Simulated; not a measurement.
# NO: composite energy at a relaxed geometry from a Python script

A script is to give a composite energy at a relaxed geometry; the system is NO. SMILES: [N]=O.

All numbers are computed with an electronic-structure code through its Python package. The levels of theory stand in the script.

**Experimental background.**

Nitric oxide is a stable gaseous radical with a regular $^2\Pi$ ground state, the $^2\Pi_{1/2}$ component lying below $^2\Pi_{3/2}$ [1]. Its electric dipole moment is small, $0.15872 \pm 0.00002$ D, a value quoted from earlier work [1].

The rotational and fine-structure constants come from high-resolution spectroscopy, with $1\sigma$ uncertainties. A joint fit to several isotopologues gives $Y_{01} = 51111.1842 \pm 0.0011$ MHz for $^{14}$N$^{16}$O [1]. This Dunham coefficient is close to, but not identical with, the Born–Oppenheimer equilibrium rotational constant. The same fit gives an equilibrium spin-orbit constant of $3695477.03 \pm 0.21$ MHz [1]. For $^{14}$N$^{18}$O in its vibrational ground state, terahertz measurements at room temperature on gas enriched to 97% in $^{18}$O give $3691991.767 \pm 0.053$ MHz [1]. The two differ by about 3485 MHz, mostly because the second is averaged over zero-point vibration; a calculation at the equilibrium bond length is therefore better compared with the first.

The magnetic hyperfine constants of $^{14}$N, measured in $^{14}$N$^{18}$O ($v=0$), are $a = 84.214 \pm 0.039$ MHz for the nuclear spin-orbital term, $b_F = 22.425 \pm 0.14$ MHz for the Fermi contact term, and $c = -58.871 \pm 0.2$ MHz and $d = 112.585 \pm 0.011$ MHz for the dipolar terms [1]. For $^{17}$O, the joint fit gives $a = -173.0583 \pm 0.01$ MHz, $b_F = -35.460 \pm 0.11$ MHz, $c = 92.871 \pm 0.17$ MHz and $d = -206.1216 \pm 0.007$ MHz [1]. All four signs are reversed between the nuclei, as their magnetic moments have opposite signs.

The quadrupole coupling constants of $^{14}$N in $^{14}$N$^{18}$O are $eQq_1 = -1.837 \pm 0.027$ MHz (axial) and $eQq_2 = 23.76 \pm 0.74$ MHz (perpendicular) [1]. The corresponding $^{17}$O values are $-1.425 \pm 0.047$ MHz and $-30.02 \pm 1.6$ MHz [1].

At the nitrogen K-edge, the static soft X-ray absorption spectrum of the gas, recorded with a high-harmonic source, has a strong peak at 399.8 eV and weak peaks around 407.5 eV [2]. They are assigned, with the help of ab initio calculations, to excitation of a nitrogen 1s electron into the $2\pi$ orbital and into Rydberg orbitals, respectively [2]. The measured spectrum agrees well with a synchrotron reference [2].

Sources

[1] "Terahertz spectroscopy of N$^{18}$O and isotopic invariant fit of several nitric oxide isotopologs" (2014, arXiv:1412.4974)
[2] "Real-time observation of electronic, vibrational, and rotational dynamics in nitric oxide with attosecond soft X-ray pulses at 400 eV" (2019, arXiv:1904.10456)

The values used for the comparison:

From a printed reference work, textbook, for the gas of NO: rotational constant 1.705 cm⁻¹.

The runs below are set against these values where they give the same quantity.

**1. The structure**

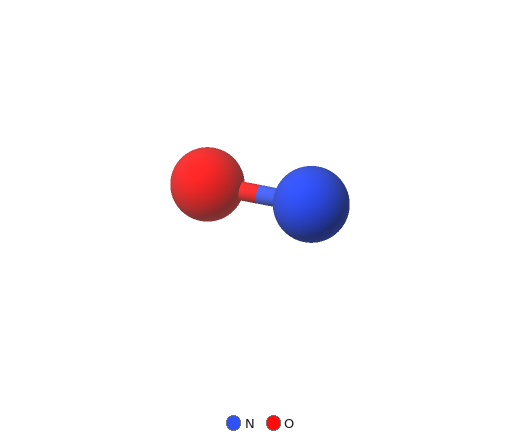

The starting structure, viewed from a chosen angle; nitrogen blue, oxygen red.

Input file no.xyz:

```xyz
2

N    -0.49023    0.17945   -0.24733
O     0.49023   -0.17945    0.24733
```

**2. The code**

The input, no_composite.py:

```python
"""A composite energy for NO: DFT geometry, MP2 basis limit, coupled-cluster correction."""

import itertools

import dft as az
from ase.data import atomic_numbers, covalent_radii
import numpy as np

BASIS = "def2-SVP"
XC = "pbe0"

system = az.Crystal.molecule_from_extxyz("no.xyz")

base = (
    system.calculation()
    .basis(gaussian=BASIS)  # atom-centred Gaussian functions
    .functional(XC)
    .spin("collinear", total=1)  # spin-polarised run
    .scf(lower_state_search="off")
)
symbols = [site.symbol for site in system.cartesian_sites]
start = np.array([site.position_ang for site in system.cartesian_sites], dtype=float)
r = base.relax(force_tolerance=0.01, max_steps=100).run().report
end = np.array(r["positions_ang"])
# pairs closer than 1.2 times the sum of covalent radii, before or after
radius = [covalent_radii[atomic_numbers[s]] for s in symbols]
span = lambda where, i, j: np.linalg.norm(where[i] - where[j])
bonded = [(i, j) for i, j in itertools.combinations(range(len(symbols)), 2) if min(span(start, i, j), span(end, i, j)) < 1.2 * (radius[i] + radius[j])]
print("pair        before    after (A)")
for i, j in bonded:
    print(f"{symbols[i]}{i}-{symbols[j]}{j}".ljust(10), f"{span(start, i, j):8.4f} {span(end, i, j):8.4f}")

minimum = az.Crystal.molecule()
for symbol, place in zip(symbols, end):
    minimum = minimum.atom(symbol, place.tolist())
at_minimum = minimum.calculation().spin("collinear", total=1)
# MP2 extrapolated to the basis limit, plus the small-basis difference CCSD(T) - MP2
level = lambda method, basis: at_minimum.basis(gaussian=basis).correlation(method).run().report
small, large, cluster = level("mp2", "cc-pVDZ"), level("mp2", "cc-pVTZ"), level("ccsd_t", "cc-pVDZ")
corr = lambda each: (each["free_energy_ev"] - each["reference_energy_ev"]) / 27.211386246
mp2_limit = (27 * corr(large) - 8 * corr(small)) / 19
pieces = {"HF / cc-pVTZ": large["reference_energy_ev"] / 27.211386246, "MP2 correlation, DZ-TZ limit": mp2_limit, "CCSD(T) - MP2 / cc-pVDZ": corr(cluster) - corr(small)}
for name, value in pieces.items():
    print(f"{name:32s} {value:14.6f} Ha")
print(f"{'sum':32s} {sum(pieces.values()):14.6f} Ha")
print("T1 diagnostic", round(cluster["correlation"]["coupled_cluster"]["t1_diagnostic"], 4))
```

**3. What the engine is handed**

The package turns the script's settings into the engine's input (first run):

```yaml
crystal:
  periodic: [false, false, false]
  atoms:
    - { symbol: "N", position_ang: [-0.49023, 0.17945, -0.24733] }
    - { symbol: O, position_ang: [0.49023, -0.17945, 0.24733] }
basis:
  gaussian:
    orbitals: def2-SVP
hamiltonian:
  xc: pbe0
magnetization:
  spin_polarized: true
  initial_magnetization: 1.0
scf:
  lower_state_search: "off"
relax:
  f_tol: 0.01
  max_steps: 100
```

**4. Running it**

The run is started by

```
> python no_composite.py
```

Log:

```text
pair        before    after (A)
N0-O1        1.1553   1.1424
HF / cc-pVTZ                        -129.297737 Ha
MP2 correlation, DZ-TZ limit          -0.429188 Ha
CCSD(T) - MP2 / cc-pVDZ               -0.019988 Ha
sum                                 -129.746914 Ha
T1 diagnostic 0.0248
```

Wall time 1.8 s (1 thread of Arm Neoverse V2, shared host); peak memory 0.17 GiB.

**5. Path of the relaxation of run 0**

Step by step:

```csv
step,E - E(step 1) (eV),largest force component (eV/Å)
1,0.0000,1.2680
2,-0.0098,0.0019
```

Step 1 is the start.

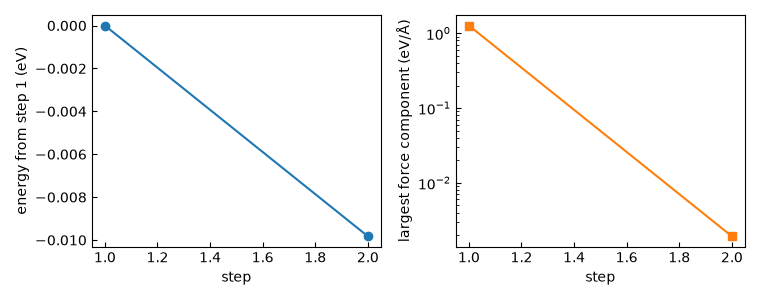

Energy and largest force along the relaxation.

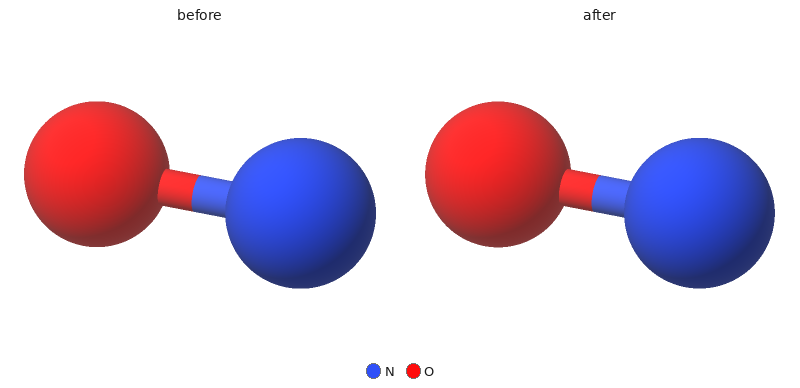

The structure before (left) and after (right) the relaxation, drawn at the same scale. The change is too small to see at this scale.

Before: Bond lengths: N1–O2 1.155 Å.

After: Bond lengths: N1–O2 1.142 Å.

Run 0 is this relaxation; the runs after it count from 1.

**6. Run by run**

From the records of these 3 runs:

| run | basis | method | energy (eV) | <S²> | iterations in all | CPU time (s) |
| --- | --- | --- | --- | --- | --- | --- |
| 1 | cc-pVDZ | mp2 | -3525.9804 | 0.78 | 38 | 0.12 |
| 2 | cc-pVTZ | mp2 | -3529.1373 | 0.78 | 38 | 0.34 |
| 3 | cc-pVDZ | ccsd_t | -3526.5243 | 0.78 | 92 | 0.43 |

**7. Outcome**

```
        quantity           value
   T1 diagnostic          0.0248
composite energy  -129.746914 Ha
   runs compared               3
```

What this shows: All 3 runs converged (38 to 92 cycles). A T1 diagnostic under about 0.02 supports a single-reference treatment; this one lies above (open shells tolerate somewhat more). The relaxed geometry gives a rotational constant B of 1.73 cm⁻¹ for the commonest isotopes; measured is 1.705 cm⁻¹ (a printed reference work, textbook), a miss of +1.5 %. Run 0: The relaxation took 1 move; the largest shift is 0.006 Å. The start was already close to the minimum. Caveats:
- The sum leaves out core correlation, relativity, the Hartree-Fock basis error and zero-point energy; a DZ-TZ extrapolation is rough.
- The species is open-shell (spin multiplicity 2).
- Inner cores stay frozen, so this is valence correlation.
- An extrapolation from small basis sets is rough.
